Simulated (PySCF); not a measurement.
**HBr (SMILES Br): CCSD(T)/SBKJC (core potential)**

What is the vertical singlet–triplet gap of HBr at CCSD(T)/SBKJC (core potential)? 

The calculation is run with PySCF 2.14.0.

12 further runs of the same task are left out: 3 that didn't finish, 9 set aside as unsound or not needed.

**Experimental background.**

Compiled equilibrium bond lengths of gaseous HBr are 0.1414 nm from spectroscopy [12] and 1.4145 Å from microwave spectroscopy [14]; a bond length of 1.41 Å is also tabulated [13]. Rotational constants were obtained from infrared line positions of the gas in an absorption cell, with a grating spectrometer that fully separated the lines of the two bromine isotopes [8]. For H⁷⁹Br, B₀ is 8.3516 ± 0.0001 cm⁻¹ and B₁ is 8.1190 ± 0.0001 cm⁻¹; for H⁸¹Br they are 8.3490 ± 0.0002 and 8.1165 ± 0.0002 cm⁻¹ [8]. The derived equilibrium constant of H⁷⁹Br, Bₑ = 8.4678 ± 0.0001 cm⁻¹ [8], is the one that corresponds to a calculated minimum-energy geometry. A compiled B of 8.46 cm⁻¹ [7] lies close to this equilibrium constant and well above B₀. The same infrared study places the fundamental of H⁷⁹Br at 2558.939 ± 0.001 cm⁻¹, and the first overtone at 5027.378 cm⁻¹ for H⁷⁹Br and 5026.636 cm⁻¹ for H⁸¹Br [8]. It also quotes a third overtone of H⁷⁹Br at 9694.495 cm⁻¹ from earlier photographic work [8]. Anharmonic analysis of the band centres gives a harmonic frequency ωₑ of 2649.855 cm⁻¹ for H⁷⁹Br [8]. Anharmonicity thus lowers the fundamental by about 91 cm⁻¹, and a harmonic calculation belongs beside ωₑ. Of the compiled stretching frequencies, 2558 cm⁻¹ for the vapour [18] matches the fundamental and 2650 cm⁻¹ [12] the harmonic value.

The compiled dissociation energies are 87.5 kcal/mol at 298 K [1], 87 kcal/mol [3] and 362 kJ/mol [2], which agree to within about 4 kJ/mol. A static well depth computed without spin-orbit coupling lies higher than the dissociation energy at absolute zero for two reasons: the zero-point energy of the molecule takes away about 16 kJ/mol, and the spin-orbit stabilisation of the free bromine atom about 15 kJ/mol more. At 298 K, thermal enthalpy restores about 4 kJ/mol. The enthalpy of formation of the gas from the elements is compiled as −36.2 kJ/mol [4, 5] and as −8.66 kcal/mol [6], the same value in different units; at 298 K the reference state of bromine is the liquid, so a calculation that starts from gaseous Br₂ must also include its vaporisation. The permanent dipole moment is compiled as 2.74 × 10⁻³⁰ C m [9], 0.82 D [10] and 0.827 D [11], which agree to about one per cent. Mean polarisability volumes are 3.49 Å³ from molar refraction [16], 3.58 × 10⁻²⁴ cm³ in an older compilation [15] and 3.61 × 10⁻²⁴ cm³ [17]; 1 Å³ equals 10⁻²⁴ cm³, so these values span 0.12 Å³. For the deuterated molecule DBr, the magnitude of the ⁷⁹Br nuclear quadrupole coupling is compiled as 533 MHz [19]. Comparison with a computed electric field gradient also requires the quadrupole moment of the ⁷⁹Br nucleus.

Sources

[1] a printed reference work, on bond dissociation energies of gaseous molecules
[2] a printed reference work, on chemical bonds, bond energies and intermolecular forces
[3] a printed reference work, on electronegativity, bond polarity and oxidation numbers
[4] a printed reference work, on thermochemical and physical properties of inorganic compounds
[5] a printed reference work, on standard thermodynamic data of elements and compounds
[6] a printed reference work, on heats and free energies of formation of compounds
[7] a printed reference work, on rotational energy levels and spectroscopy of linear molecules
[8] "Infrared Spectrum of Hydrobromic Aid" (1960, doi:10.6028/jres.064A.039)
[9] a printed reference work, on preparation and properties of halogens and hydrogen halides
[10] a printed reference work, on bond lengths and dipole moments of small molecules
[11] a printed reference work, on permittivity and dipole moments of gases
[12] a printed reference work, on molecular spectroscopy data for small molecules
[13] a printed reference work, on bond energies and bond lengths of simple molecules
[14] a printed reference work, on bond lengths and angles of gas-phase inorganic molecules
[15] a printed reference work, on heats of formation and intermolecular forces of molecules
[16] a printed reference work, on dipole moments and polarizabilities of small molecules
[17] a printed reference work, on molecular dipole moments, polarizabilities and electron affinities
[18] a printed reference work, on XH stretching frequencies of simple hydrides
[19] a printed reference work, on nuclear quadrupole coupling in diatomic halides

The runs below aren't set against these values.

## (1) The system as given

HBr has 2 atoms, charge 0, and is taken as a singlet. As SMILES, `Br`. The shape is that of a PBE0-D4/def2-TZVP optimisation.

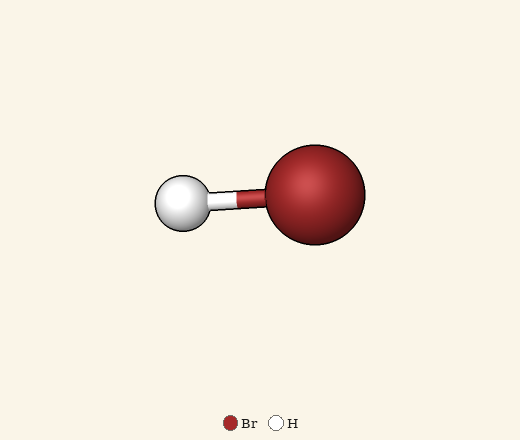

Viewed from a chosen angle; bromine red, hydrogen white.

## (2) A single-point energy at CCSD(T)/SBKJC (core potential)

The input, calc.py:

```python
from pyscf import gto, scf, cc

molecule = gto.M(
    atom='''
Br    -0.603220     0.217960    -0.305050
H      0.603220    -0.217960     0.305050
''',
    max_memory=1860,
    basis='sbkjc',
    verbose=3,
    spin=0,
    ecp={'Br': 'sbkjc'},
)

hf = scf.RHF(molecule)
hf.conv_tol = 1e-10
hf.kernel()
if not hf.converged:
    hf = hf.newton().run(hf.mo_coeff, hf.mo_occ)

mycc = cc.CCSD(hf)
mycc.kernel()
e_t = mycc.ccsd_t()
e_tot = mycc.e_tot + e_t
print('E = %.10f Eh' % e_tot)
```

On the command line:

```sh
OMP_NUM_THREADS=1 python calc.py
```

Output:

```text
converged SCF energy = -13.7053124581192
E(CCSD) = -13.74624050172729  E_corr = -0.04092804360809439
CCSD(T) correction = -0.000342853641933376
E = -13.7465833554 Eh
```

It took 0.66 s on 1 thread of Arm Neoverse V1, shared host; peak memory 0.12 GiB.

## (3) The triplet

The input, calc.py:

```python
from pyscf import gto, cc

system = gto.M(
    atom=[
    ('Br', (-0.603220, 0.217960, -0.305050)),
    ('H', (0.603220, -0.217960, 0.305050)),
],
    basis='sbkjc',
    max_memory=1860,
    spin=2,
    ecp={'Br': 'sbkjc'},
    verbose=3,
)

mf = system.UHF()
mf.conv_tol = 1e-10
mf.kernel()
if not mf.converged:
    mf = mf.newton().run(mf.mo_coeff, mf.mo_occ)

mycc = cc.CCSD(mf)
mycc.kernel()
e_t = mycc.ccsd_t()
energy = mycc.e_tot + e_t
print('E = %.10f Eh' % energy)
```

On the command line:

```sh
OMP_NUM_THREADS=1 python calc.py
```

Output:

```text
WARN: HOMO 0.178940659822129 >= LUMO -0.265919524932492

converged SCF energy = -13.4632993287333  <S^2> = 2.0015895  2S+1 = 3.0010595
E(UCCSD) = -13.48421505752928  E_corr = -0.02091572879601476
UCCSD(T) correction = -0.000226476846844055
E = -13.4844415344 Eh
```

It took 0.84 s on 1 thread of Arm Neoverse V1, shared host; peak memory 0.12 GiB.

## (4) What came out

Level: CCSD(T)/SBKJC (core potential).

| quantity | value |
| --- | --- |
| singlet: total energy | -13.74658 Eh |
| singlet: dipole moment (Hartree–Fock density) | 1.52 D |
| singlet: HOMO energy (Hartree–Fock orbitals) | -11.83 eV |
| singlet: LUMO energy (Hartree–Fock orbitals) | 4.29 eV |
| singlet: HOMO–LUMO gap (Hartree–Fock orbitals) | 16.11 eV |
| singlet: correlation energy | -41.3 mEh |
| singlet: (T) correction | -0.34 mEh |
| singlet: T1 diagnostic | 0.007 |
| triplet: total energy | -13.48444 Eh |
| triplet: dipole moment (Hartree–Fock density) | 0.64 D |
| triplet: HOMO energy (Hartree–Fock orbitals) (highest over α and β) | -4.89 eV |
| triplet: LUMO energy (Hartree–Fock orbitals) (lowest over α and β) | -2.03 eV |
| triplet: correlation energy | -21.1 mEh |
| triplet: (T) correction | -0.23 mEh |
| triplet: ⟨S²⟩ of the reference determinant | 2.002 |
| triplet: T1 diagnostic | 0.008 |
| vertical energy of the triplet above the singlet | 7.133 eV |

In words: At this shape the triplet lies 7.13 eV (688 kJ/mol) above the singlet. The triples (singlet) make up 0.8 % of the correlation energy. The triples (triplet) make up 1.1 % of the correlation energy.
